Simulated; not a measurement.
# SnSe2: a relaxation, part 2 of 3

The task, for SnSe2: relax the bulk.

DFT PBE, scalar-relativistic, plane waves, PAW. The steps go on from the part before.

### Step 3. A loose first relaxation

The COD entry's cell or inner coordinates are ideal or old and differ from later refinements, so a difference from it is no clean test against experiment.

Input file input.yaml:

```yaml
crystal:
  lattice:
    - [3.8109987816, 0.0, 0.0]
    - [-1.9054993908, 3.3004217586, 0.0]
    - [0.0, 0.0, 6.137]
  atoms:
    - { symbol: Sn, position: [0.0, 0.0, 0.0] }
    - { symbol: Se, position: [0.3333333333, 0.6666666667, 0.25] }
    - { symbol: Se, position: [0.6666666667, 0.3333333333, 0.75] }
basis:
  ecutwfc: 420
kpoints:
  mp_grid: { grid: [6, 6, 4] }
hamiltonian:
  xc: pbe
scf:
  occupations: { method: gaussian, width: 0.1 }
output:
  forces: true
  stress: true
  eigenvalues: true
relax:
  adjacent_minimum: "off"
  f_tol: 0.05
  max_steps: 80
  cell: { stress_tol: 0.5 }
```

Command:

```console
dft run input.yaml --threads 1 --pin off --max-ram 2560MiB --backend cpu --events-out ev --progress --plain --runs-dir out
```

Output:

```text
Warning: RAYON_NUM_THREADS=1 ignored (pool sized by the plan → 1); use --threads N
Engine: dft, x86_64-unknown-linux-gnu
Pseudopotentials: kind: paw
Pseudopotential: Sn, paw, valence charge 14, recommended cutoff 420 eV (normal), Sn.paw
Pseudopotential: Se, paw, valence charge 16, recommended cutoff 420 eV (normal), Se.paw
Functional definition: PBE
  parameter kappa = 0.804
  parameter beta = 0.06672455060314922
  exchange = pbe_x(kappa = kappa, mu = beta*pi^2/3)
  correlation = pbe_c(beta = beta)
Crystal: 3 atoms, lattice volume = 77.191 Å³
Basis set: ecut = 420 eV, 1485 PW (Γ), exchange–correlation on 54×54×90 points (8 copies of the dense FFT grid, shifted against one another)
Bands: 28, of which v1, the nominal top of the filled ones, is band 23 counted from 1 (22 counted from 0)
Symmetry: 12 space group operations
Space group: P-3m1 (ITA 164), of the structure as read, at distance tolerance 4.3e-5 Å
k-points: 24 of 144
Non-local potential: Sn, projectors of the file, l = 0: 2, l = 1: 2, l = 2: 2, l = 3: 2
Non-local potential: Se, projectors of the file, l = 0: 2, l = 1: 2, l = 2: 3, l = 3: 1
PAW form: soft (Blöchl's): semilocal exchange-correlation on the pseudo side does not see the compensation charge
PAW one-centre angular grid: Sn, 590 points (default); XC on 64 Gauss nodes
PAW one-centre angular grid: Se, 590 points (default); XC on 64 Gauss nodes
Initial density: superposition of atomic densities (neutral atoms: chi_scale 0, normalization atom), corrected by the library's trained network
Initial wavefunctions: pseudopotential atomic-orbital guess
Functional: x = pbe(κ = 0.804, μ = 0.2195149727645171), c = pbe(β = 0.06672455060314922)
SCF iter   1: F=—  HF=-16963.274660 eV  |F-HF|=—  |Δ(HF+E_count)|=         —  Δρ=1.59e-3  dr2=2.91e-3  ethr=1.77e-3  ⟨swp⟩=6.0  Hψ=2896  notcnv=0
preconditioner: auto → Resta (q_TF=auto, 2.503 Å⁻¹)  ε∞=2.8  [insulator: Δε(μ)=0.844 eV  Ē_g=16.221 eV  σ=0.100 eV  W_gap=1.00  n_scr=22 (ndim 8)  ℏωp=21.6 eV  f_vac=0.079  D(μ)=0.00/eV (n_scr^D=0)  ε∞_Penn≈2.8]
SCF iter   2: F=—  HF=-16963.273367 eV  |F-HF|=—  |Δ(HF+E_count)|=   1.29e-3  Δρ=7.12e-4  dr2=2.46e-4  ethr=6.33e-6  ⟨swp⟩=2.7  Hψ=1375  notcnv=0
SCF iter   3: F=—  HF=-16963.273462 eV  |F-HF|=—  |Δ(HF+E_count)|=   9.50e-5  Δρ=3.36e-4  dr2=4.71e-5  ethr=5.35e-7  ⟨swp⟩=2.0  Hψ=1202  notcnv=0
SCF iter   4: F=—  HF=-16963.273495 eV  |F-HF|=—  |Δ(HF+E_count)|=   3.25e-5  Δρ=1.04e-4  dr2=5.21e-6  ethr=1.02e-7  ⟨swp⟩=2.0  Hψ=840  notcnv=0
SCF iter   5: F=—  HF=-16963.273500 eV  |F-HF|=—  |Δ(HF+E_count)|=   5.71e-6  Δρ=1.89e-5  dr2=3.02e-7  ethr=1.13e-8  ⟨swp⟩=2.0  Hψ=842  notcnv=0
SCF iter   6: F=-16963.273501 eV  HF=-16963.273501 eV  |F-HF|=3.49e-8  |Δ(HF+E_count)|=   3.76e-7  Δρ=6.31e-6  dr2=3.93e-8  ethr=2.17e-10  ⟨swp⟩=8.3  Hψ=3197  notcnv=0
SCF 1 converged in 6 iterations: F = -16963.273501 eV  dr2 = 3.93e-8
relax step   1: F+E_penalty+E_count = -16963.27350067 eV  Δ(F+E_penalty+E_count) = +0.000e0 eV  max|allowed force component| = 7.107e-1 eV/Å  Δτ_max = 0.0000 Å  P = +5.310 GPa  Ω = 77.191 Å³  (6 SCF iters, dr2 threshold 1.00e-7 eV, accepted)
Crystal: 3 atoms, lattice volume = 84.884 Å³
Basis set: ecut = 420 eV, 1689 PW (Γ), exchange–correlation on 54×54×90 points (8 copies of the dense FFT grid, shifted against one another)
Initial density: handed on by an earlier stage of this run
Initial wavefunctions: those handed on with the density
iter 1 solved again at ethr=1.14e-4 eV; its pass at ethr=3.10e-3 eV (dr2=5.22e-2 eV) is discarded
SCF iter   1: F=—  HF=-16963.221192 eV  |F-HF|=—  |Δ(HF+E_count)|=         —  Δρ=8.31e-3  dr2=5.27e-2  ethr=1.14e-4  ⟨swp⟩=2.4  Hψ=4020  notcnv=0
preconditioner: auto → Resta (q_TF=auto, 2.463 Å⁻¹)  ε∞=2.8  [insulator: Δε(μ)=0.292 eV  Ē_g=15.480 eV  σ=0.100 eV  W_gap=0.95  n_scr=22 (ndim 8)  ℏωp=20.6 eV  f_vac=0.078  D(μ)=0.11/eV (n_scr^D=0)  ε∞_Penn≈2.8]
SCF iter   2: F=—  HF=-16963.210176 eV  |F-HF|=—  |Δ(HF+E_count)|=   1.10e-2  Δρ=4.12e-3  dr2=1.53e-2  ethr=1.14e-4  ⟨swp⟩=2.3  Hψ=893  notcnv=0
SCF iter   3: F=—  HF=-16963.208655 eV  |F-HF|=—  |Δ(HF+E_count)|=   1.52e-3  Δρ=8.01e-4  dr2=1.05e-3  ethr=3.32e-5  ⟨swp⟩=2.0  Hψ=1311  notcnv=0
SCF iter   4: F=—  HF=-16963.208519 eV  |F-HF|=—  |Δ(HF+E_count)|=   1.37e-4  Δρ=4.21e-4  dr2=1.40e-4  ethr=2.28e-6  ⟨swp⟩=2.0  Hψ=1224  notcnv=0
SCF iter   5: F=—  HF=-16963.208596 eV  |F-HF|=—  |Δ(HF+E_count)|=   7.79e-5  Δρ=1.02e-4  dr2=1.26e-5  ethr=3.05e-7  ⟨swp⟩=2.1  Hψ=851  notcnv=0
SCF iter   6: F=—  HF=-16963.208608 eV  |F-HF|=—  |Δ(HF+E_count)|=   1.11e-5  Δρ=2.64e-5  dr2=8.36e-7  ethr=2.73e-8  ⟨swp⟩=2.0  Hψ=984  notcnv=0
SCF iter   7: F=-16963.208609 eV  HF=-16963.208609 eV  |F-HF|=6.50e-8  |Δ(HF+E_count)|=   1.31e-6  Δρ=8.48e-6  dr2=5.60e-8  ethr=6.52e-10  ⟨swp⟩=7.0  Hψ=3286  notcnv=0
SCF 2 converged in 7 iterations: F = -16963.208609 eV  dr2 = 5.60e-8
relax step   2: F+E_penalty+E_count = -16963.20860901 eV  Δ(F+E_penalty+E_count) = +6.489e-2 eV  max|allowed force component| = 1.089e0 eV/Å  Δτ_max = 0.1152 Å  P = -3.786 GPa  Ω = 84.884 Å³  energy of the carried Pulay correction = -1.749e-3 eV  (7 SCF iters, dr2 threshold 3.00e-7 eV, rejected (line search))
Crystal: 3 atoms, lattice volume = 82.105 Å³
Basis set: ecut = 420 eV, 1641 PW (Γ), exchange–correlation on 54×54×90 points (8 copies of the dense FFT grid, shifted against one another)
iter 1 solved again at ethr=6.18e-5 eV; its pass at ethr=3.10e-3 eV (dr2=2.84e-2 eV) is discarded
SCF iter   1: F=—  HF=-16963.375361 eV  |F-HF|=—  |Δ(HF+E_count)|=         —  Δρ=6.04e-3  dr2=2.85e-2  ethr=6.18e-5  ⟨swp⟩=1.0  Hψ=3494  notcnv=0
preconditioner: auto → Resta (q_TF=auto, 2.477 Å⁻¹)  ε∞=2.7  [insulator: Δε(μ)=0.767 eV  Ē_g=15.916 eV  σ=0.100 eV  W_gap=1.00  n_scr=22 (ndim 8)  ℏωp=20.9 eV  f_vac=0.085  D(μ)=0.00/eV (n_scr^D=0)  ε∞_Penn≈2.7]
SCF iter   2: F=—  HF=-16963.368299 eV  |F-HF|=—  |Δ(HF+E_count)|=   7.06e-3  Δρ=2.94e-3  dr2=7.01e-3  ethr=6.18e-5  ⟨swp⟩=2.0  Hψ=862  notcnv=0
SCF iter   3: F=—  HF=-16963.366846 eV  |F-HF|=—  |Δ(HF+E_count)|=   1.45e-3  Δρ=5.68e-4  dr2=4.76e-4  ethr=1.52e-5  ⟨swp⟩=2.0  Hψ=867  notcnv=0
SCF iter   4: F=—  HF=-16963.366842 eV  |F-HF|=—  |Δ(HF+E_count)|=   3.83e-6  Δρ=2.39e-4  dr2=4.62e-5  ethr=1.04e-6  ⟨swp⟩=2.0  Hψ=1223  notcnv=0
SCF iter   5: F=—  HF=-16963.366866 eV  |F-HF|=—  |Δ(HF+E_count)|=   2.39e-5  Δρ=6.99e-5  dr2=5.04e-6  ethr=1.00e-7  ⟨swp⟩=2.0  Hψ=1224  notcnv=0
SCF iter   6: F=—  HF=-16963.366866 eV  |F-HF|=—  |Δ(HF+E_count)|=   5.30e-7  Δρ=2.26e-5  dr2=3.99e-7  ethr=1.09e-8  ⟨swp⟩=2.0  Hψ=1224  notcnv=0
SCF iter   7: F=—  HF=-16963.366867 eV  |F-HF|=—  |Δ(HF+E_count)|=   6.02e-7  Δρ=6.21e-6  dr2=2.31e-8  ethr=8.68e-10  ⟨swp⟩=2.0  Hψ=984  notcnv=0
SCF iter   8: F=-16963.366867 eV  HF=-16963.366867 eV  |F-HF|=1.32e-9  |Δ(HF+E_count)|=   3.55e-8  Δρ=1.05e-6  dr2=7.39e-10  ethr=6.52e-12  ⟨swp⟩=5.0  Hψ=2631  notcnv=0
SCF 3 converged in 8 iterations: F = -16963.366867 eV  dr2 = 7.39e-10
relax step   3: F+E_penalty+E_count = -16963.36686690 eV  Δ(F+E_penalty+E_count) = -9.337e-2 eV  max|allowed force component| = 2.505e-2 eV/Å  Δτ_max = 0.0190 Å  P = +0.329 GPa  Ω = 82.105 Å³  energy of the carried Pulay correction = -1.137e-3 eV  (8 SCF iters, accepted)
Crystal: 3 atoms, lattice volume = 84.422 Å³
Basis set: ecut = 420 eV, 1677 PW (Γ), exchange–correlation on 54×54×90 points (8 copies of the dense FFT grid, shifted against one another)
iter 1 solved again at ethr=1.57e-5 eV; its pass at ethr=3.10e-3 eV (dr2=7.22e-3 eV) is discarded
SCF iter   1: F=—  HF=-16963.376456 eV  |F-HF|=—  |Δ(HF+E_count)|=         —  Δρ=2.70e-3  dr2=6.88e-3  ethr=1.57e-5  ⟨swp⟩=2.0  Hψ=3935  notcnv=0
preconditioner: auto → Resta (q_TF=auto, 2.466 Å⁻¹)  ε∞=2.7  [insulator: Δε(μ)=0.775 eV  Ē_g=15.877 eV  σ=0.100 eV  W_gap=1.00  n_scr=22 (ndim 8)  ℏωp=20.6 eV  f_vac=0.121  D(μ)=0.00/eV (n_scr^D=0)  ε∞_Penn≈2.7]
SCF iter   2: F=—  HF=-16963.374623 eV  |F-HF|=—  |Δ(HF+E_count)|=   1.83e-3  Δρ=1.22e-3  dr2=7.51e-4  ethr=1.50e-5  ⟨swp⟩=2.0  Hψ=779  notcnv=0
SCF iter   3: F=—  HF=-16963.374581 eV  |F-HF|=—  |Δ(HF+E_count)|=   4.20e-5  Δρ=3.44e-4  dr2=6.26e-5  ethr=1.63e-6  ⟨swp⟩=2.0  Hψ=1128  notcnv=0
SCF iter   4: F=—  HF=-16963.374605 eV  |F-HF|=—  |Δ(HF+E_count)|=   2.41e-5  Δρ=9.10e-5  dr2=7.27e-6  ethr=1.36e-7  ⟨swp⟩=2.0  Hψ=1224  notcnv=0
SCF iter   5: F=—  HF=-16963.374612 eV  |F-HF|=—  |Δ(HF+E_count)|=   7.21e-6  Δρ=2.66e-5  dr2=8.12e-7  ethr=1.58e-8  ⟨swp⟩=2.0  Hψ=1224  notcnv=0
SCF iter   6: F=-16963.374614 eV  HF=-16963.374613 eV  |F-HF|=2.83e-7  |Δ(HF+E_count)|=   1.10e-6  Δρ=8.95e-6  dr2=1.16e-7  ethr=6.52e-10  ⟨swp⟩=6.4  Hψ=3181  notcnv=0
SCF 4 converged in 6 iterations: F = -16963.374614 eV  dr2 = 1.16e-7
relax step   4: F+E_penalty+E_count = -16963.37461374 eV  Δ(F+E_penalty+E_count) = -7.747e-3 eV  max|allowed force component| = 3.238e-2 eV/Å  Δτ_max = 0.0425 Å  P = +0.085 GPa  Ω = 84.422 Å³  energy of the carried Pulay correction = -1.649e-3 eV  (6 SCF iters, dr2 threshold 3.00e-7 eV, accepted)
Crystal: 3 atoms, lattice volume = 86.605 Å³
Basis set: ecut = 420 eV, 1691 PW (Γ), exchange–correlation on 54×54×90 points (8 copies of the dense FFT grid, shifted against one another)
iter 1 solved again at ethr=1.07e-5 eV; its pass at ethr=3.10e-3 eV (dr2=4.94e-3 eV) is discarded
SCF iter   1: F=—  HF=-16963.382567 eV  |F-HF|=—  |Δ(HF+E_count)|=         —  Δρ=2.73e-3  dr2=4.78e-3  ethr=1.07e-5  ⟨swp⟩=2.0  Hψ=3969  notcnv=0
preconditioner: auto → Resta (q_TF=auto, 2.455 Å⁻¹)  ε∞=2.6  [insulator: Δε(μ)=0.708 eV  Ē_g=15.871 eV  σ=0.100 eV  W_gap=1.00  n_scr=22 (ndim 8)  ℏωp=20.3 eV  f_vac=0.152  D(μ)=0.00/eV (n_scr^D=0)  ε∞_Penn≈2.6]
SCF iter   2: F=—  HF=-16963.381532 eV  |F-HF|=—  |Δ(HF+E_count)|=   1.03e-3  Δρ=1.27e-3  dr2=6.59e-4  ethr=1.04e-5  ⟨swp⟩=2.4  Hψ=939  notcnv=0
SCF iter   3: F=—  HF=-16963.381586 eV  |F-HF|=—  |Δ(HF+E_count)|=   5.38e-5  Δρ=3.55e-4  dr2=5.53e-5  ethr=1.43e-6  ⟨swp⟩=2.5  Hψ=1176  notcnv=0
SCF iter   4: F=—  HF=-16963.381634 eV  |F-HF|=—  |Δ(HF+E_count)|=   4.77e-5  Δρ=8.72e-5  dr2=5.94e-6  ethr=1.20e-7  ⟨swp⟩=2.0  Hψ=1224  notcnv=0
SCF iter   5: F=—  HF=-16963.381641 eV  |F-HF|=—  |Δ(HF+E_count)|=   7.66e-6  Δρ=2.08e-5  dr2=4.98e-7  ethr=1.29e-8  ⟨swp⟩=2.0  Hψ=1224  notcnv=0
SCF iter   6: F=-16963.381643 eV  HF=-16963.381642 eV  |F-HF|=2.14e-7  |Δ(HF+E_count)|=   9.60e-7  Δρ=7.17e-6  dr2=7.82e-8  ethr=6.52e-10  ⟨swp⟩=6.5  Hψ=3434  notcnv=0
SCF 5 converged in 6 iterations: F = -16963.381643 eV  dr2 = 7.82e-8
relax step   5: F+E_penalty+E_count = -16963.38164261 eV  Δ(F+E_penalty+E_count) = -7.029e-3 eV  max|allowed force component| = 5.621e-3 eV/Å  Δτ_max = 0.0406 Å  P = +0.058 GPa  Ω = 86.605 Å³  energy of the carried Pulay correction = -2.118e-3 eV  (6 SCF iters, dr2 threshold 3.00e-7 eV, accepted)
Crystal: 3 atoms, lattice volume = 88.289 Å³
Basis set: ecut = 420 eV, 1727 PW (Γ), exchange–correlation on 54×54×90 points (8 copies of the dense FFT grid, shifted against one another)
iter 1 solved again at ethr=7.63e-6 eV; its pass at ethr=3.10e-3 eV (dr2=3.51e-3 eV) is discarded
SCF iter   1: F=—  HF=-16963.383718 eV  |F-HF|=—  |Δ(HF+E_count)|=         —  Δρ=2.09e-3  dr2=3.39e-3  ethr=7.63e-6  ⟨swp⟩=2.0  Hψ=4017  notcnv=0
preconditioner: auto → Resta (q_TF=auto, 2.447 Å⁻¹)  ε∞=2.6  [insulator: Δε(μ)=0.705 eV  Ē_g=15.875 eV  σ=0.100 eV  W_gap=1.00  n_scr=22 (ndim 8)  ℏωp=20.2 eV  f_vac=0.174  D(μ)=0.00/eV (n_scr^D=0)  ε∞_Penn≈2.6]
SCF iter   2: F=—  HF=-16963.382882 eV  |F-HF|=—  |Δ(HF+E_count)|=   8.37e-4  Δρ=9.57e-4  dr2=4.09e-4  ethr=7.37e-6  ⟨swp⟩=2.2  Hψ=862  notcnv=0
SCF iter   3: F=—  HF=-16963.382879 eV  |F-HF|=—  |Δ(HF+E_count)|=   2.77e-6  Δρ=2.73e-4  dr2=3.48e-5  ethr=8.90e-7  ⟨swp⟩=2.2  Hψ=1152  notcnv=0
SCF iter   4: F=—  HF=-16963.382927 eV  |F-HF|=—  |Δ(HF+E_count)|=   4.86e-5  Δρ=6.86e-5  dr2=3.83e-6  ethr=7.56e-8  ⟨swp⟩=2.2  Hψ=1219  notcnv=0
SCF iter   5: F=—  HF=-16963.382931 eV  |F-HF|=—  |Δ(HF+E_count)|=   3.28e-6  Δρ=1.56e-5  dr2=3.18e-7  ethr=8.33e-9  ⟨swp⟩=2.0  Hψ=1224  notcnv=0
SCF iter   6: F=—  HF=-16963.382931 eV  |F-HF|=—  |Δ(HF+E_count)|=   4.87e-7  Δρ=5.60e-6  dr2=5.29e-8  ethr=6.91e-10  ⟨swp⟩=2.0  Hψ=1224  notcnv=0
SCF iter   7: F=—  HF=-16963.382931 eV  |F-HF|=—  |Δ(HF+E_count)|=   1.51e-7  Δρ=1.80e-6  dr2=4.04e-9  ethr=1.15e-10  ⟨swp⟩=2.0  Hψ=1224  notcnv=0
SCF iter   8: F=-16963.382931 eV  HF=-16963.382931 eV  |F-HF|=3.75e-10  |Δ(HF+E_count)|=   1.59e-8  Δρ=4.39e-7  dr2=1.86e-10  ethr=6.52e-12  ⟨swp⟩=5.5  Hψ=2669  notcnv=0
SCF 6 converged in 8 iterations: F = -16963.382931 eV  dr2 = 1.86e-10
relax step   6: F+E_penalty+E_count = -16963.38293141 eV  Δ(F+E_penalty+E_count) = -1.289e-3 eV  max|allowed force component| = 1.630e-2 eV/Å  Δτ_max = 0.0321 Å  P = +0.125 GPa  Ω = 88.289 Å³  energy of the carried Pulay correction = -2.471e-3 eV  (8 SCF iters, accepted)
Basis set: ecut = 420 eV, 1727 PW (Γ), exchange–correlation on 54×54×96 points (8 copies of the dense FFT grid, shifted against one another)
Initial wavefunctions: pseudopotential atomic-orbital guess (no wavefunctions were taken with the density)
iter 1 solved again at ethr=1.77e-7 eV; its pass at ethr=3.10e-3 eV (dr2=8.16e-5 eV) is discarded
SCF iter   1: F=—  HF=-16963.368112 eV  |F-HF|=—  |Δ(HF+E_count)|=         —  Δρ=1.04e-3  dr2=2.93e-5  ethr=1.77e-7  ⟨swp⟩=3.1  Hψ=4537  notcnv=0
preconditioner: auto → Resta (q_TF=auto, 2.447 Å⁻¹)  ε∞=2.6  [insulator: Δε(μ)=0.708 eV  Ē_g=15.887 eV  σ=0.100 eV  W_gap=1.00  n_scr=22 (ndim 8)  ℏωp=20.2 eV  f_vac=0.174  D(μ)=0.00/eV (n_scr^D=0)  ε∞_Penn≈2.6]
SCF iter   2: F=—  HF=-16963.380691 eV  |F-HF|=—  |Δ(HF+E_count)|=   1.26e-2  Δρ=5.25e-4  dr2=5.96e-6  ethr=6.37e-8  ⟨swp⟩=2.5  Hψ=875  notcnv=0
SCF iter   3: F=—  HF=-16963.385713 eV  |F-HF|=—  |Δ(HF+E_count)|=   5.02e-3  Δρ=8.50e-5  dr2=3.67e-7  ethr=1.30e-8  ⟨swp⟩=2.0  Hψ=865  notcnv=0
SCF iter   4: F=—  HF=-16963.385843 eV  |F-HF|=—  |Δ(HF+E_count)|=   1.30e-4  Δρ=6.10e-6  dr2=2.64e-8  ethr=7.98e-10  ⟨swp⟩=2.2  Hψ=1170  notcnv=0
SCF iter   5: F=—  HF=-16963.385843 eV  |F-HF|=—  |Δ(HF+E_count)|=   4.85e-7  Δρ=1.52e-6  dr2=3.27e-9  ethr=6.52e-12  ⟨swp⟩=6.0  Hψ=3069  notcnv=0
SCF iter   6: F=-16963.385843 eV  HF=-16963.385843 eV  |F-HF|=1.79e-9  |Δ(HF+E_count)|=   9.96e-9  Δρ=5.81e-7  dr2=4.85e-10  ethr=6.52e-12  ⟨swp⟩=4.5  Hψ=2529  notcnv=0
SCF 7 converged in 6 iterations: F = -16963.385843 eV  dr2 = 4.85e-10
relax step   7: F+E_penalty+E_count = -16963.38584345 eV  Δ(F+E_penalty+E_count) = -2.912e-3 eV  max|allowed force component| = 1.441e-2 eV/Å  Δτ_max = 0.0000 Å  P = +0.129 GPa  Ω = 88.289 Å³  stress off target by 1.95e-1 GPa  SCF on the basis re-selected at this cell (its energy is not comparable with the rows above)  (6 SCF iters)
basis re-selected at this cell: Δ(F+E_penalty+E_count) = -2.912e-3 eV, ΔP = +0.004 GPa vs the last step (what re-selecting the basis moved, of the pressure what is left beyond the Pulay correction that the steps carried, after the strain that the cell walked since its last selection, with what the two solves' SCF thresholds leave and, on support functions, any second-order correction that the steps lacked; it is no measure of the basis error at this ecutwfc). The dense FFT grid was sized anew with the basis: this SCF ran on 27×27×48 points, the steps before it on 27×27×45, so part of this shift can come from that change (see relax.cell in the input reference). This SCF's stress stands 1.95e-1 GPa from its target on what of the cell is left free (relax.cell.stress_tol is 5.00e-1 GPa) and its largest allowed force component is 1.44e-2 eV/Å (relax.f_tol is 5.00e-2 eV/Å): within both
SCF converged after 6 iterations
Free energy (F): -16963.385843 eV
Harris-Foulkes:  -16963.385843 eV  (|F-HF|=1.79e-9)
Internal energy: -16963.385843 eV  (E = F + TS)
E sigma→0 (E₀):  -16963.385843 eV
Entropy (-TS):   -0.000000 eV (-0.000 meV/atom)
Fermi energy:    6.590870 eV
--- Per-component energies (eV) ---
  E_band       = -935.282161
  E_kinetic    = 423.039356
  E_local      = -6779.669432  (includes V_loc(G=0)·N_el)
  E_nonlocal   = -1222.395071
  E_hartree    = 3429.391168
  E_xc         = -588.868254
  E_vxc        = -289.995998  (∫ρ·V_xc dr)
  E_paw        = -7963.792129  (= ΣΔE_a)
  E_vpaw       = 74.956516  (= ΣTr[D̂ρ^β])
  E_aug_tail   = -0.001204  (compensation charges beyond the density's cutoff)
  E_ewald      = -4261.090277
  E_smearing   = -0.000000  (= −TS)
  E_closure    = -0.000000  (closes the sum)
  Σ components = -16963.385843   (vs F -16963.385843, Δ=0.00e0)
--- Forces (eV/Å), atoms counted from 1 ---
  atom   1  Sn    -0.00000000     0.00000000     0.00000000
  atom   2  Se    -0.00000000    -0.00000000     0.01440876
  atom   3  Se     0.00000000     0.00000000    -0.01440876
  max |Σ_I F_I| component: 5.20e-18 eV/Å
--- Stress (GPa, compression-positive) ---
        0.096371       0.000000      -0.000000
        0.000000       0.096371       0.000000
       -0.000000       0.000000       0.194942
  P = ⅓ Tr σ = 0.1292 GPa (1.292 kbar)
--- Band table (eV; the first three rows and the last of 24) ---
  k-point 0: bands = ["-40.4193", "-40.4193", "-40.4193", "-40.4193", "-40.3901", "-40.3901", "-40.3898", "-40.3898", "-40.3791", "-40.3790", "-14.8844", "-14.8844", "-14.8545", "-14.8445", "-14.8445", "-7.1344", "-5.7714", "0.4945", "5.7531", "5.7531", "5.8378", "6.0875", "6.0875", "7.2707", "9.3078", "10.8206", "10.8206", "13.6798"]
  k-point 1: bands = ["-40.4193", "-40.4193", "-40.4193", "-40.4193", "-40.3901", "-40.3901", "-40.3898", "-40.3898", "-40.3791", "-40.3790", "-14.8844", "-14.8844", "-14.8545", "-14.8445", "-14.8445", "-7.1029", "-5.8326", "0.6780", "5.1585", "5.7345", "5.7345", "6.1165", "6.1165", "7.8654", "9.2755", "10.7680", "10.7680", "13.9462"]
  k-point 2: bands = ["-40.4193", "-40.4193", "-40.4193", "-40.4193", "-40.3901", "-40.3901", "-40.3898", "-40.3898", "-40.3791", "-40.3790", "-14.8844", "-14.8844", "-14.8545", "-14.8445", "-14.8445", "-7.0686", "-5.8959", "0.8850", "4.6492", "5.7182", "5.7182", "6.1433", "6.1433", "8.2876", "9.2193", "10.7167", "10.7167", "14.3115"]
  k-point 23: bands = ["-40.4191", "-40.4190", "-40.4190", "-40.4190", "-40.3902", "-40.3900", "-40.3900", "-40.3899", "-40.3788", "-40.3788", "-14.8964", "-14.8964", "-14.8446", "-14.8446", "-14.8285", "-5.3446", "-5.3446", "-0.7605", "2.6005", "2.6005", "3.0157", "5.7097", "5.7097", "8.2899", "10.9808", "10.9808", "12.4138", "14.4997"]
--- Relaxed structure (6 steps of the walk, 5 accepted, 1 SCFs on fresh bases) ---
  F+E_penalty+E_count = -16963.38584345 eV   max|allowed force component| = 1.441e-2 eV/Å   (the final SCF, on the basis selected at the relaxed cell)
  cell:  # Å, volume = 88.2886 Å³
    - [3.87591950922745, 3.677476362159021e-33, 2.7581072716192652e-33]
    - [-1.937959754613725, 3.356644758014686, -2.9714476115328794e-33]
    - [1.073359534658217e-32, -1.4804959098734036e-33, 6.78616847036595]
  atoms:
    - { symbol: Sn, position: [6.865535812145861e-35, 1.3778040879247616e-35, 5.653327280354594e-19] }
    - { symbol: Se, position: [0.33333333333333337, 0.6666666666666667, 0.23433302953158178] }
    - { symbol: Se, position: [0.6666666666666667, 0.33333333333333337, 0.765666970468418] }
```

It took 58 s on 1 thread of Intel Xeon at 2.50GHz (Skylake/Cascade Lake), shared host; peak memory 0.41 GiB.

Relaxation path:

```
step  energy from step 1 (eV/cell)  largest force component (eV/Å)  pressure (GPa)  volume (Å³)
   1                        0.0000                          0.7107            5.31        77.19
   2                        0.0649                          1.0886           -3.79        84.88
   3                       -0.0934                          0.0251            0.33        82.11
   4                       -0.1011                          0.0324            0.09        84.42
   5                       -0.1081                          0.0056            0.06        86.60
   6                       -0.1094                          0.0163            0.12        88.29
   7                       -0.1123                          0.0144            0.13        88.29
```

Step 1 is the start. Step 7 repeats the geometry before it on a plane-wave basis chosen anew for that cell, so its energy need not be comparable with the rows above. Step 2 was tried and not accepted.

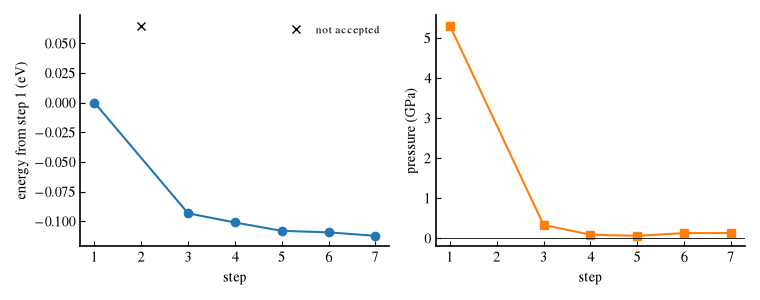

Energy and pressure along the relaxation.

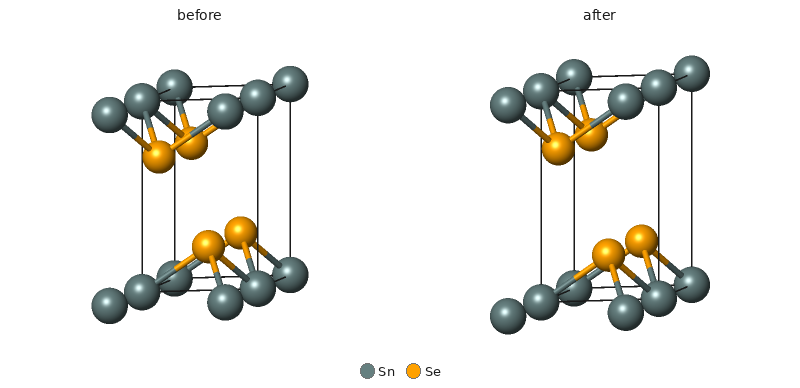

Before and after, at one scale.

|  | before | after | change |
| --- | --- | --- | --- |
| a (Å) | 3.811 | 3.876 | +1.7 % |
| b (Å) | 3.811 | 3.876 | +1.7 % |
| c (Å) | 6.137 | 6.786 | +10.6 % |
| volume (Å³/atom) | 25.73 | 29.43 | +14.4 % |
| shortest distance (Å) | 2.682 | 2.745 | +2.3 % |
| space group (0.01 Å) | P-3m1 | P-3m1 | same |

The end holds layers, chains or molecules that no bond joins, and this functional has no dispersion term, so the space between them comes out too large.

Forces and stress were held to the start's 12 operations: a distortion of lower symmetry was not tested.

(Part 2 of 3 ends here.)
